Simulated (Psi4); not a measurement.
# NO2 (nitrogen dioxide): UB3LYP/pcseg-3 (density fitting, sweep point 4)

What is the vertical ionisation energy of NO2 (nitrogen dioxide) at UB3LYP/pcseg-3 (density fitting, sweep point 4)? 

The calculation is run with Psi4 1.11.

**What is known from experiment.**

Nitrogen dioxide is a bent molecule. In the gas phase, a compiled structure gives an N–O bond length of 1.188 ± 0.005 Å and an O–N–O angle of 134.10 ± 0.25° [4].

Its compiled enthalpy of formation from the elements, for the ideal gas at 0 K, is 8.59 ± 0.2 kcal/mol [1]. At 298 K, reference works give 34.23 ± 0.5 kJ/mol [2] and 7.93 kcal/mol [3]. The second of these is about 33 kJ/mol, so the two differ by roughly 1 kJ/mol, more than the uncertainty attached to the first. The molar heat capacity of the gas at constant volume is listed as 6.9 cal/(mol K) at room temperature [8].

The first adiabatic ionisation energy is 9.586 ± 0.002 eV [6] and the electron affinity 2.273 eV [7], both compiled values. The gas-phase proton affinity is tabulated as 591.0 kJ/mol [5]. For the oxygen 1s level, a compilation of gas-phase photoelectron data gives a binding energy of 541.3 eV [11].

The permanent electric dipole moment is listed as 0.316 × 10⁻¹⁸ esu cm, and the mean polarisability volume as 30.2 × 10⁻²⁵ cm³ [9].

In the near infrared, the ν₁+3ν₃ combination band of the main isotopologue, ¹⁶O¹⁴N¹⁶O, is centred at 5984.7 cm⁻¹, a value quoted from earlier work [10]. The same band of ¹⁸O¹⁴N¹⁸O was first observed at 5854 cm⁻¹, with a Fourier-transform spectrometer coupled to an optical cavity that lengthens the absorption path [10]. That measurement was made at room temperature on a gas mixture at a total pressure of 8.2 mbar, prepared by oxygen exchange between NO₂ and H₂¹⁸O [10]. Replacing both oxygen atoms thus lowers the band centre by about 131 cm⁻¹. Because of anharmonicity, both centres lie below the corresponding sums of harmonic wavenumbers.

Sources

[1] a printed reference work, on enthalpies of formation of small gas molecules
[2] a printed reference work, on thermodynamic properties of minerals and nitrogen compounds
[3] a printed reference work, on thermochemical properties of nickel, niobium and nitrogen compounds
[4] a printed reference work, on bond lengths and angles of inorganic molecules
[5] a printed reference work, on gas-phase proton affinities and ionisation energies
[6] a printed reference work, on ionisation energies of gas-phase atoms and small molecules
[7] a printed reference work, on electron affinities and ionization of atoms and molecules
[8] a printed reference work, on kinetic theory and specific heats of gases
[9] a printed reference work, on physical properties of adsorbate gases and vapors
[10] "Experimental observation of the ν1+3ν3 combination bands of 16O14N18O and 18O14N18O in the near infrared spectral region" (2024, doi:10.1016/j.heliyon.2024.e24853)
[11] a printed reference work, on core-level binding energies from photoelectron spectroscopy

This is context; the session makes no direct comparison.

### 1 The system as given

The species is NO2 (3 atoms), meant as a doublet with charge 0. SMILES: `[O]N=O`. The coordinates come from a GFN2-xTB relaxation.

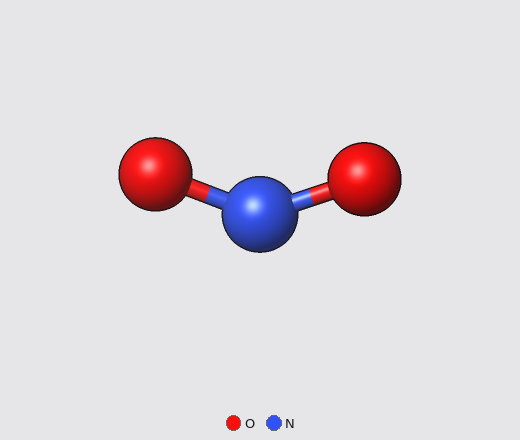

The structure, seen from a chosen angle (oxygen red, nitrogen blue).

### 2 A single-point energy at UB3LYP/pcseg-3 (density fitting, sweep point 4)

Input file no2.py:

```python
import psi4

psi4.set_memory('1600 MB')
psi4.set_num_threads(1)
psi4.core.set_output_file('output.dat', False)

molecule = psi4.geometry("""
0 2
O      0.201690    -1.092400    -0.004860
N     -0.247880    -0.008390    -0.136210
O      0.046180     1.100790     0.141070
symmetry c1
""")

options = {'basis': 'pcseg-3', 'reference': 'uks', 'puream': True, 'scf_type': 'df', 'dft_radial_points': 99, 'dft_spherical_points': 590, 'maxiter': 150}
psi4.set_options(options)

e, wfn = psi4.energy('B3LYP', molecule=molecule, return_wfn=True)
print(f'total energy {e:.8f} hartree = {e * 27.211386:.5f} eV')
```

Launch:

```console
$ python no2.py
```

output.dat:

```text
[...]
  Running in c1 symmetry.
[...]
  Nuclear repulsion =   65.567001235854448
[...]
  Multiplicity = 2
[...]
  Nalpha       = 12
  Nbeta        = 11
[...]
    Number of basis functions: 180
[...]
   @DF-UKS iter   1:  -205.09483296302346   -1.32759e-01   2.90171e-03 DIIS/ADIIS
[...]
   @DF-UKS iter   8:  -205.17900717368502   -3.12092e-07   6.98720e-07 DIIS
[...]
   @S^2 Observed:                7.535174167E-01
[...]
    Orbital Energies [Eh]
    ---------------------
    Alpha Occupied:
       1A    -19.248352     2A    -19.248262     3A    -14.570399
       4A     -1.304485     5A     -1.162122     6A     -0.684753
       7A     -0.596997     8A     -0.587734     9A     -0.587014
      10A     -0.400014    11A     -0.394052    12A     -0.285638
    Alpha Virtual:
      13A     -0.093576    14A      0.085228    15A      0.098653
      16A      0.099132    17A      0.099801    18A      0.172459
      19A      0.174457    20A      0.189141    21A      0.200813
      22A      0.224756    23A      0.253630    24A      0.268373
      25A      0.456373    26A      0.488554    27A      0.491662
[...]
  @DF-UKS Final Energy:  -205.17900717368502
   => Energetics <=
    Nuclear Repulsion Energy =             65.5670012358544483
    One-Electron Energy =                -409.9366197200170063
    Two-Electron Energy =                 158.5776514662384216
    DFT Exchange-Correlation Energy =     -19.3870401557608787
    Empirical Dispersion Energy =           0.0000000000000000
    VV10 Nonlocal Energy =                  0.0000000000000000
    Total Energy =                       -205.1790071736850223
[...]
 Multipole Moments:
 ------------------------------------------------------------------------------------
     Multipole            Electronic (a.u.)      Nuclear  (a.u.)        Total (a.u.)
 ------------------------------------------------------------------------------------
 L = 1.  Multiply by 2.5417464519 to convert [e a0] to [Debye]
 Dipole X            :         -0.1211728            0.0020984           -0.1190744
 Dipole Y            :         -0.0029263            0.0000625           -0.0028638
 Dipole Z            :         -0.0000000            0.0000000           -0.0000000
 Magnitude           :                                                    0.1191089
[...]
```

On the terminal:

```text
total energy -205.17900717 hartree = -5583.20516 eV
```

Wall time 22 s (1 thread of Intel Xeon Platinum 8175M at 2.50GHz (Skylake/Cascade Lake), shared host); peak memory 1.1 GiB.

### 3 The singlet cation

Input file job.py:

```python
import psi4

psi4.set_memory('1600 MB')
psi4.set_num_threads(1)
psi4.set_output_file('output.dat', False)

m = psi4.geometry("""
1 1
O      0.201690    -1.092400    -0.004860
N     -0.247880    -0.008390    -0.136210
O      0.046180     1.100790     0.141070
symmetry c1
""")

psi4.set_options({
    'basis': 'pcseg-3',
    'puream': True,
    'scf_type': 'df',
    'dft_radial_points': 99,
    'dft_spherical_points': 590,
})

E = psi4.energy('b3lyp', molecule=m)
print(f'total energy {E:.8f} hartree = {E * 27.211386:.5f} eV')
for k, v in sorted(psi4.core.scalar_variables().items()):
    print(f'{k:45s} {v:18.10f}')
```

Launch:

```console
$ python job.py
```

output.dat:

```text
[...]
  Running in c1 symmetry.
[...]
  Nuclear repulsion =   65.567001235854448
[...]
  Multiplicity = 1
[...]
  Nalpha       = 11
  Nbeta        = 11
[...]
    Number of basis functions: 180
[...]
   @DF-RKS iter   1:  -204.67095768418045    2.91116e-01   2.82076e-03 DIIS/ADIIS
[...]
   @DF-RKS iter   7:  -204.76259968949270   -4.47026e-07   9.76648e-07 DIIS
[...]
    Orbital Energies [Eh]
    ---------------------
    Doubly Occupied:
       1A    -19.659254     2A    -19.659166     3A    -14.987537
       4A     -1.677042     5A     -1.536329     6A     -1.031457
       7A     -0.948835     8A     -0.946893     9A     -0.938866
      10A     -0.751571    11A     -0.741178
[...]
  @DF-RKS Final Energy:  -204.76259968949270
   => Energetics <=
    Nuclear Repulsion Energy =             65.5670012358544483
    One-Electron Energy =                -401.2455942470094215
    Two-Electron Energy =                 149.9248641540372660
    DFT Exchange-Correlation Energy =     -19.0088708323749813
    Empirical Dispersion Energy =           0.0000000000000000
    VV10 Nonlocal Energy =                  0.0000000000000000
    Total Energy =                       -204.7625996894927027
[...]
 Multipole Moments:
 ------------------------------------------------------------------------------------
     Multipole            Electronic (a.u.)      Nuclear  (a.u.)        Total (a.u.)
 ------------------------------------------------------------------------------------
 L = 1.  Multiply by 2.5417464519 to convert [e a0] to [Debye]
 Dipole X            :         -0.2024651            0.0020984           -0.2003667
 Dipole Y            :         -0.0056115            0.0000625           -0.0055490
 Dipole Z            :          0.0000000            0.0000000            0.0000000
 Magnitude           :                                                    0.2004435
[...]
```

Standard output:

```text
total energy -204.76259969 hartree = -5571.87414 eV
CURRENT ENERGY                                   -204.7625996895
CURRENT REFERENCE ENERGY                         -204.7625996895
DD SOLVATION ENERGY                                 0.0000000000
DFT FUNCTIONAL TOTAL ENERGY                      -204.7625996895
DFT TOTAL ENERGY                                 -204.7625996895
DFT VV10 ENERGY                                     0.0000000000
DFT XC ENERGY                                     -19.0088708324
GRID ELECTRONS ALPHA                               10.9999999986
GRID ELECTRONS BETA                                10.9999999986
GRID ELECTRONS TOTAL                               21.9999999971
NUCLEAR REPULSION ENERGY                           65.5670012359
ONE-ELECTRON ENERGY                              -401.2455942470
PCM POLARIZATION ENERGY                             0.0000000000
PE ENERGY                                           0.0000000000
SCF ITERATION ENERGY                             -204.7625996895
SCF ITERATIONS                                      7.0000000000
SCF TOTAL ENERGY                                 -204.7625996895
TWO-ELECTRON ENERGY                               149.9248641540
XC GRID RADIAL POINTS                              99.0000000000
XC GRID SPHERICAL POINTS                          590.0000000000
XC GRID TOTAL POINTS                           170808.0000000000
```

Run time: 13 s. Hardware: 1 thread of Intel Xeon Platinum 8175M at 2.50GHz (Skylake/Cascade Lake), shared host; peak memory 1.1 GiB.

### 4 Results

Level: UB3LYP/pcseg-3 (density fitting, sweep point 4).

| quantity | value |
| --- | --- |
| doublet NO2: total energy | -205.17901 Eh |
| doublet NO2: dipole moment | 0.30 D |
| doublet NO2: HOMO energy (highest over α and β) | -7.77 eV |
| doublet NO2: LUMO energy (lowest over α and β) | -3.90 eV |
| doublet NO2: ⟨S²⟩ | 0.754 |
| singlet cation: total energy | -204.76260 Eh |
| singlet cation: HOMO energy | -20.17 eV |
| singlet cation: LUMO energy | -14.95 eV |
| singlet cation: HOMO–LUMO gap | 5.22 eV |
| vertical ionisation energy (to the singlet cation) | 11.331 eV |

Removing an electron at fixed nuclei costs 11.33 eV (261 kcal/mol). Only the singlet of the ionised species was computed; a triplet could lie lower.
